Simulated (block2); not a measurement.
# DMRG/ANO-RCC-MB run of HO2 (hydroperoxy)

What is the vertical ionisation energy of HO2 (hydroperoxy) at DMRG/ANO-RCC-MB? The job is set up through a Python script.

Program for the calculation: block2 0.5.4.

2 further runs of the same task are left out: 2 set aside as unsound or not needed.

**Experimental background.**

Laser magnetic resonance on the gaseous radical gives the rotational constants. An early determination, taken from a reference work, has A = 20.358 ± 0.003 cm⁻¹, B = 1.1179 ± 0.0008 cm⁻¹ and C = 1.0567 ± 0.0005 cm⁻¹ [3].

Matrix-isolation spectroscopy gives the vibrational fundamentals. A reference work lists the O–H stretch at 3414 cm⁻¹, the bend at 1389 cm⁻¹ and the O–O stretch at 1101 cm⁻¹ [8]. Infrared spectra of carbon-doped solid argon at 10 K, irradiated with vacuum-ultraviolet light, show a band at 1388.5 cm⁻¹ that is assigned to HOO and labelled ν₁ [7]. Its position is that of the bend, usually numbered ν₂. The O–H stretch needs the most care in a comparison: a harmonic calculation on the free molecule should lie higher by roughly 250 cm⁻¹, mostly through anharmonicity, with a matrix shift of some 20 cm⁻¹ included.

Electron spectroscopy of the gas gives a vertical ionisation energy of 11.5 eV for the outermost valence shell [1]. Another reference work gives a first ionisation energy of 11.35 ± 0.01 eV [2]. The lower figure is what would be expected of an adiabatic threshold, so the two need not conflict.

Thermochemical compilations give the enthalpy of formation of the gas from the elements. One evaluation has 15.2 kJ/mol at 0 K and 12.3 kJ/mol at 298 K [4]. An older 298 K value of 13.8 ± 3.3 kJ/mol [6] agrees with the latter within its uncertainty, whereas another old value, 22.2 ± 8 kJ/mol [5], is too high. Zero-point motion raises the 0 K enthalpy by roughly 15 kJ/mol over a purely electronic reaction energy, because the radical holds more zero-point energy than the H₂ and O₂ from which it is formed.

Sources

[1] a printed reference work, on molecular photoionization in astrophysics and aeronomy
[2] a printed reference work, on ionisation energies of gas-phase atoms and small molecules
[3] a printed reference work, on laser magnetic resonance spectra of gaseous free radicals
[4] a printed reference work, on gas-phase enthalpies of formation of atmospheric species
[5] a printed reference work, on heats of formation of free radicals
[6] a printed reference work, on standard thermodynamic properties of minerals and gases
[7] "Laboratory experiments on the low temperature formation of carbonaceous grains in the ISM" (2017, arXiv:1710.08445)
[8] a printed reference work, on vibrational frequencies of small inorganic molecules

This is context; the session makes no direct comparison.

## Step 1: Starting point

HO2: 3 atoms, total charge 0, spin state doublet. As SMILES, `[O]O`. The coordinates come from a PBE0-D4/def2-TZVP relaxation.

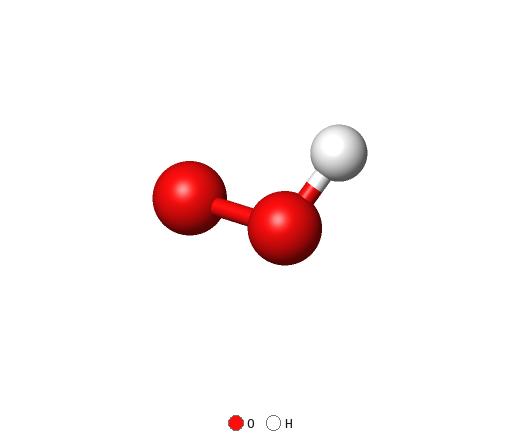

Viewed from a chosen angle; oxygen red, hydrogen white.

## Step 2: The energy at DMRG/ANO-RCC-MB

File block2_dmrg.py:

```python
import numpy as np
from pyscf import cc, dft, gto, mcscf, mp, scf
from pyblock2._pyscf.ao2mo import integrals as itg
from pyblock2.driver.core import DMRGDriver, SymmetryTypes

mol = gto.M(atom="""
O     -0.355150     0.941950    -0.088650
O     -0.244540    -0.359400    -0.172440
H      0.599690    -0.582550     0.261090
""", basis="ano-rcc-mb", spin=1, verbose=3)
print("basis functions          = %d" % (mol.nao))
mf = scf.ROHF(mol)
mf.conv_tol = 1e-10
mf.max_cycle = 200
mf.kernel()
if not mf.converged:
    mf = mf.newton().run(mf.mo_coeff, mf.mo_occ)
print(f"E(SCF)                   = {mf.e_tot:.10f}")
# MP2, CCSD and CCSD(T) with the same frozen core
ref = scf.UHF(mol).run(mf.make_rdm1(), conv_tol=1e-10)
pt = mp.MP2(ref, frozen=2).run()
mycc = cc.CCSD(ref, frozen=2)
mycc.max_cycle = 150
mycc.kernel()
print(f"MP2 total energy         = {pt.e_tot:.10f}")
if mycc.converged:
    print("CCSD total energy        = %.10f" % (mycc.e_tot))
    print(f"E(CCSD(T))               = {mycc.e_tot + mycc.ccsd_t():.10f}")
# a few density functionals on the same geometry and basis
ks = dft.UKS(mol, xc="tpss").set(conv_tol=1e-9, verbose=3).run(mf.make_rdm1())
if ks.converged:
    print("E(TPSS)                  = %.8f" % (ks.e_tot))
ks = dft.UKS(mol, xc="m062x").set(conv_tol=1e-9, verbose=3).run(mf.make_rdm1())
if ks.converged:
    print("E(M06-2X)                = %.8f" % (ks.e_tot))
ks = dft.UKS(mol, xc="m06l").set(conv_tol=1e-9, verbose=3).run(mf.make_rdm1())
if ks.converged:
    print(f"E(M06-L)                 = {ks.e_tot:.8f}")
ks = dft.UKS(mol, xc="tpssh").set(conv_tol=1e-9, verbose=3).run(mf.make_rdm1())
if ks.converged:
    print(f"E(TPSSh)                 = {ks.e_tot:.8f}")
# natural orbitals of MP2 give a compact matrix product state
occ_no, mo = mcscf.addons.make_natural_orbitals(mp.MP2(mf.to_uhf(), frozen=2).run())
mf.mo_coeff = mo
ncas, n_elec, spin, ecore, h1e, g2e, orb_sym = itg.get_rhf_integrals(mf, ncore=2, ncas=9, pg_symm=False, g2e_symm=8)
driver = DMRGDriver(scratch="./tmp", symm_type=SymmetryTypes.SU2, stack_mem=1500 << 20, n_threads=1)
driver.initialize_system(n_sites=ncas, n_elec=n_elec, spin=spin, orb_sym=orb_sym)
mpo = driver.get_qc_mpo(h1e=h1e, g2e=g2e, ecore=ecore, iprint=0)
occs = np.array([1.8] * 6 + [1.0] * 1 + [0.2] * 2)
ket = driver.get_random_mps(tag="GS", bond_dim=25, nroots=1, occs=occs)
bond_dims = [25] * 3 + [50] * 3 + [100] * 4
noises = [0.0001] * 3 + [0.0001] * 3 + [1e-05] * 4 + [0]
thrds = [1e-07] * 10
e = driver.dmrg(mpo, ket, n_sweeps=16, tol=1e-07, bond_dims=bond_dims, noises=noises, thrds=thrds, iprint=1)
ms, dws, es = driver.get_dmrg_results()
print("DW                       = %.3e" % (dws[-1]))
print("total energy             = %.10f" % (e))
dm1 = driver.get_1pdm(ket)
print("occupation numbers       =", np.round(np.linalg.eigvalsh(dm1)[::-1], 5).tolist())
c_act = mf.mo_coeff[:, 2:11]
dm_ao = c_act @ dm1 @ c_act.T + 2 * mf.mo_coeff[:, :2] @ mf.mo_coeff[:, :2].T
print("dipole / D               =", np.round(scf.hf.dip_moment(mol, dm_ao, verbose=0), 4).tolist())
print(f"largest bipartite entropy = {max(driver.get_bipartite_entanglement(ket)):.4f}")
csf, coef = driver.get_csf_coefficients(ket, cutoff=0.08, iprint=1)
print(f"c0^2                     = {np.max(np.abs(coef)) ** 2:.4f}")
# FCI check
ci = mcscf.CASCI(mf, 9, (7, 6))
ci.fix_spin_(ss=0.75)
ci.fcisolver.conv_tol = 1e-10
ci.fcisolver.max_cycle = 200
ci.kernel()
print(f"E(FCI)                   = {ci.e_tot:.10f}")
```

Command:

```
$ python block2_dmrg.py
```

Standard output:

```text
basis functions          = 11
converged SCF energy = -150.072919896443
E(SCF)                   = -150.0729198964
converged SCF energy = -150.073704357105  <S^2> = 0.75280438  2S+1 = 2.0028024
E(UMP2) = -150.13087326073  E_corr = -0.0571689036255017
E(SCS-UMP2) = -150.134422386247  E_corr = -0.0607180291421819
E(UCCSD) = -150.1518757190904  E_corr = -0.07817136198581739
MP2 total energy         = -150.1308732607
CCSD total energy        = -150.1518757191
UCCSD(T) correction = -0.00106301266369041
E(CCSD(T))               = -150.1529387318
converged SCF energy = -150.836891654842  <S^2> = 0.7504974  2S+1 = 2.0004973
E(TPSS)                  = -150.83689165
converged SCF energy = -150.754168851133  <S^2> = 0.75065804  2S+1 = 2.0006579
E(M06-2X)                = -150.75416885
converged SCF energy = -150.780658092444  <S^2> = 0.75076238  2S+1 = 2.0007622
E(M06-L)                 = -150.78065809
converged SCF energy = -150.815898645476  <S^2> = 0.75057558  2S+1 = 2.0005755
E(TPSSh)                 = -150.81589865
E(UMP2) = -150.130498567334  E_corr = -0.0575786708912941
E(SCS-UMP2) = -150.133910630112  E_corr = -0.060990733669213

Sweep =    0 | Direction =  forward | Bond dimension =   25 | Noise =  1.00e-04 | Dav threshold =  1.00e-07
Time elapsed =      0.065 | E =    -150.1183226378 | DW = 7.52594e-09

Sweep =    1 | Direction = backward | Bond dimension =   25 | Noise =  1.00e-04 | Dav threshold =  1.00e-07
Time elapsed =      0.150 | E =    -150.1525374115 | DE = -3.42e-02 | DW = 5.87420e-05

Sweep =    2 | Direction =  forward | Bond dimension =   25 | Noise =  1.00e-04 | Dav threshold =  1.00e-07
Time elapsed =      0.252 | E =    -150.1530052280 | DE = -4.68e-04 | DW = 6.98666e-05

Sweep =    3 | Direction = backward | Bond dimension =   50 | Noise =  1.00e-04 | Dav threshold =  1.00e-07
Time elapsed =      0.385 | E =    -150.1537172244 | DE = -7.12e-04 | DW = 2.92917e-06

Sweep =    4 | Direction =  forward | Bond dimension =   50 | Noise =  1.00e-04 | Dav threshold =  1.00e-07
Time elapsed =      0.549 | E =    -150.1537241067 | DE = -6.88e-06 | DW = 9.78716e-07

Sweep =    5 | Direction = backward | Bond dimension =   50 | Noise =  1.00e-04 | Dav threshold =  1.00e-07
Time elapsed =      0.702 | E =    -150.1537241285 | DE = -2.18e-08 | DW = 3.28858e-06

Sweep =    6 | Direction =  forward | Bond dimension =  100 | Noise =  1.00e-05 | Dav threshold =  1.00e-07
Time elapsed =      0.942 | E =    -150.1537247186 | DE = -5.90e-07 | DW = 1.07435e-09

Sweep =    7 | Direction = backward | Bond dimension =  100 | Noise =  1.00e-05 | Dav threshold =  1.00e-07
Time elapsed =      1.201 | E =    -150.1537247187 | DE = -3.64e-11 | DW = 1.31945e-09

Sweep =    8 | Direction =  forward | Bond dimension =  100 | Noise =  1.00e-05 | Dav threshold =  1.00e-07
Time elapsed =      1.474 | E =    -150.1537247187 | DE = -6.52e-12 | DW = 1.07422e-09

Sweep =    9 | Direction = backward | Bond dimension =  100 | Noise =  1.00e-05 | Dav threshold =  1.00e-07
Time elapsed =      1.736 | E =    -150.1537247187 | DE = 3.36e-12 | DW = 1.31028e-09

Sweep =   10 | Direction =  forward | Bond dimension =  100 | Noise =  0.00e+00 | Dav threshold =  1.00e-08
Time elapsed =      1.950 | E =    -150.1537247489 | DE = -3.03e-08 | DW = 9.11294e-20

DW                       = 9.113e-20
total energy             = -150.1537247489
occupation numbers       = [1.99862, 1.99802, 1.99547, 1.97838, 1.97591, 1.95166, 1.02062, 0.05409, 0.02723]
dipole / D               = [1.7865, -0.9707, 0.8623]
largest bipartite entropy = 0.3693
mps center changed (temporarily)
DTRIE T =      0.001
Number of CSF =          5 (cutoff =      0.08)
Sum of weights of included CSF =    0.984944976020279

CSF          0 222222-00  =    0.966280739479073
CSF          1 222-2+2-0  =    0.132099593389714
CSF          2 222-22200  =    0.116508039658637
CSF          3 222220-20  =   -0.110818833092526
CSF          4 222202-02  =   -0.089113797389843
c0^2                     = 0.9337
CASCI E = -150.153724751449  E(CI) = -51.4969369784880  S^2 = 0.7500000
E(FCI)                   = -150.1537247514
```

Wall time 7.8 s (1 thread of Arm Neoverse V2, shared host); peak memory 0.26 GiB.

## Step 3: The singlet cation: a single-point energy at DMRG/ANO-RCC-MB

File job.py:

```python
import numpy as np
from pyscf import cc, dft, gto, mcscf, mp, scf
from pyblock2._pyscf.ao2mo import integrals as itg
from pyblock2.driver.core import DMRGDriver, SymmetryTypes

geom = """
O     -0.355150     0.941950    -0.088650
O     -0.244540    -0.359400    -0.172440
H      0.599690    -0.582550     0.261090
"""
mol = gto.M(
    atom=geom,
    basis="ano-rcc-mb",
    charge=1,
    spin=0,
    verbose=4,
    max_memory=2000,
)
print("basis functions: %d" % (mol.nao))
mf = scf.RHF(mol)
mf.conv_tol = 1e-10
mf.max_cycle = 200
mf.kernel()
if not mf.converged:
    mf = mf.newton().run(mf.mo_coeff, mf.mo_occ)
print(f"E(SCF): {mf.e_tot:.10f}")
# single-reference ladder for comparison
ref = mf
pt = mp.MP2(ref, frozen=2).run()
mycc = cc.CCSD(ref, frozen=2)
mycc.max_cycle = 150
mycc.kernel()
print(f"E(MP2): {pt.e_tot:.10f}")
if mycc.converged:
    print("E(CCSD): %.10f" % (mycc.e_tot))
    print(f"CCSD(T) total energy: {mycc.e_tot + mycc.ccsd_t():.10f}")
    print("T1 diagnostic: %.4f" % (mycc.get_t1_diagnostic()))
# a few density functionals on the same geometry and basis
ks = dft.RKS(mol, xc="tpss").set(conv_tol=1e-9, verbose=3).run()
if ks.converged:
    print(f"E(TPSS): {ks.e_tot:.8f}")
ks = dft.RKS(mol, xc="m062x").set(conv_tol=1e-9, verbose=3).run()
if ks.converged:
    print(f"E(M06-2X): {ks.e_tot:.8f}")
ks = dft.RKS(mol, xc="m06l").set(conv_tol=1e-9, verbose=3).run()
if ks.converged:
    print(f"E(M06-L): {ks.e_tot:.8f}")
ks = dft.RKS(mol, xc="tpssh").set(conv_tol=1e-9, verbose=3).run()
if ks.converged:
    print(f"E(TPSSh): {ks.e_tot:.8f}")
# rotate to MP2 natural orbitals
occ_no, mo = mcscf.addons.make_natural_orbitals(mp.MP2(mf, frozen=2).run())
mf.mo_coeff = mo
ncas, n_elec, spin, ecore, h1e, g2e, orb_sym = itg.get_rhf_integrals(mf, ncore=2, ncas=9, pg_symm=False, g2e_symm=8)
driver = DMRGDriver(scratch="./tmp", symm_type=SymmetryTypes.SU2, stack_mem=1500 << 20, n_threads=1)
driver.initialize_system(n_sites=ncas, n_elec=n_elec, spin=spin, orb_sym=orb_sym)
mpo = driver.get_qc_mpo(h1e=h1e, g2e=g2e, ecore=ecore, iprint=1)
occs = np.array([1.9] * 6 + [0.1] * 3)
ket = driver.get_random_mps(tag="GS", bond_dim=50, nroots=1, occs=occs)
bond_dims = [50] * 3 + [75] * 3 + [100] * 2
noises = [0.0001] * 3 + [0.0001] * 3 + [1e-05] * 2 + [0]
thrds = [1e-09] * 8
e = driver.dmrg(mpo, ket, n_sweeps=14, tol=1e-07, bond_dims=bond_dims, noises=noises, thrds=thrds, iprint=1)
ms, dws, es = driver.get_dmrg_results()
print("max discarded weight: %.3e" % (dws[-1]))
print("E(final): %.10f" % (e))
csf, coef = driver.get_csf_coefficients(ket, cutoff=0.08, iprint=1)
print(f"leading coefficient squared: {np.max(np.abs(coef)) ** 2:.4f}")
# FCI check
ci = mcscf.CASCI(mf, 9, (6, 6))
ci.fix_spin_(ss=0)
ci.fcisolver.conv_tol = 1e-10
ci.fcisolver.max_cycle = 200
ci.kernel()
print("FCI energy: %.10f" % (ci.e_tot))
```

Command:

```
$ python job.py
```

Standard output:

```text
[INPUT] verbose = 4
[INPUT] num. atoms = 3
[INPUT] num. electrons = 16
[INPUT] charge = 1
[INPUT] spin (= nelec alpha-beta = 2S) = 0
[INPUT] symmetry False subgroup None
[INPUT] Mole.unit = angstrom
[INPUT] Symbol           X                Y                Z      unit          X                Y                Z       unit  Magmom
[INPUT]  1 O     -0.355150000000   0.941950000000  -0.088650000000 AA   -0.671136233139   1.780027523034  -0.167524220943 Bohr   0.0
[INPUT]  2 O     -0.244540000000  -0.359400000000  -0.172440000000 AA   -0.462113626501  -0.679167569169  -0.325864372920 Bohr   0.0
[INPUT]  3 H      0.599690000000  -0.582550000000   0.261090000000 AA    1.133249859640  -1.100859953865   0.493388593863 Bohr   0.0

nuclear repulsion = 32.5305569212017
number of shells = 5
number of NR pGTOs = 90
number of NR cGTOs = 11
basis = ano-rcc-mb
ecp = {}
CPU time:         0.48
basis functions: 11

[... 43 lines left out ...]
converged SCF energy = -149.52778546243
[... 23 lines left out ...]
Init t2, MP2 energy = -149.666604285954  E_corr(MP2) -0.138818823523573
[... 16 lines left out ...]
CCSD converged
[... 4 lines left out ...]
CCSD(T) total energy: -149.6936153368
[... 10 lines left out ...]
converged SCF energy = -150.311936173197
[... 10 lines left out ...]
converged SCF energy = -150.218114797736
[... 10 lines left out ...]
converged SCF energy = -150.250879458336
[... 10 lines left out ...]
converged SCF energy = -150.285051062039
[... 10 lines left out ...]
integral symmetrize error =  0.0
integral cutoff error =  0.0
[... 35 lines left out ...]
Sweep =    6 | Direction =  forward | Bond dimension =  100 | Noise =  1.00e-05 | Dav threshold =  1.00e-09
Time elapsed =      1.190 | E =    -149.6955679647 | DE = -8.37e-09 | DW = 3.08531e-09

Sweep =    7 | Direction = backward | Bond dimension =  100 | Noise =  1.00e-05 | Dav threshold =  1.00e-09
Time elapsed =      1.446 | E =    -149.6955679647 | DE = 1.42e-14 | DW = 1.82852e-09

Sweep =    8 | Direction =  forward | Bond dimension =  100 | Noise =  0.00e+00 | Dav threshold =  1.00e-08
Time elapsed =      1.662 | E =    -149.6955679643 | DE = 3.61e-10 | DW = 5.92256e-20

max discarded weight: 5.923e-20
E(final): -149.6955679643
mps center changed (temporarily)
DTRIE T =      0.001
Number of CSF =          6 (cutoff =      0.08)
Sum of weights of included CSF =    0.957446700939403

CSF          0 222222000  =   -0.914572181894953
CSF          1 222220200  =    0.226600249573711
CSF          2 22222+-00  =   -0.166207961036431
CSF          3 2222+-+-0  =    0.129520614246771
CSF          4 2222++--0  =   -0.127773930445149
CSF          5 222202020  =    0.094498141824533
leading coefficient squared: 0.8364

******** <class 'pyscf.mcscf.casci.CASCI'> ********
CAS (6e+6e, 9o), ncore = 2, nvir = 0
natorb = False
canonicalization = True
sorting_mo_energy = False
max_memory 2000 MB (current use 277 MB)
******** <class 'pyscf.fci.addons.SpinPenaltyFCISolver'> ********
max. cycles = 200
conv_tol = 1e-10
davidson only = True
linear dependence = 1e-12
level shift = 0.001
max iter space = 12
max_memory 2000 MB
nroots = 1
pspace_size = 400
spin = None
Density matrix diagonal elements [1.98861347 1.98619181 1.98849006 1.97925247 1.9306306  1.82083113
 0.21255052 0.07430106 0.01913889]
CASCI converged
CASCI E = -149.695567965001  E(CI) = -51.0377279365722  S^2 = 0.0000000
FCI energy: -149.6955679650
```

It took 6 s on 1 thread of Arm Neoverse V2, shared host; peak memory 0.26 GiB.

## Step 4: Outcome

Level: DMRG/ANO-RCC-MB, 2 core orbitals frozen.

| quantity | value |
| --- | --- |
| run 1, DMRG/ANO-RCC-MB: total energy | -150.15372 Eh |
| run 1, DMRG/ANO-RCC-MB: dipole moment (of the density that the program reports) | 2.21 D |
| singlet cation: total energy | -149.69557 Eh |
| singlet cation: T1 diagnostic of the CCSD step | 0.046 |
| vertical ionisation energy (to the singlet cation) | 12.467 eV |

What this shows: Removing an electron at fixed nuclei costs 12.47 eV (287 kcal/mol). Only the singlet of the ionised species was computed; a triplet could lie lower. In a minimal basis such a difference can be off by several eV, whatever the method. The basis (run 1, DMRG/ANO-RCC-MB) was made for a relativistic Hamiltonian, but the run is non-relativistic. The T1 diagnostic (singlet cation) of 0.046 is above the customary mark for such species, so a single reference may not serve. The basis (singlet cation) was made for a relativistic Hamiltonian, but the run is non-relativistic.
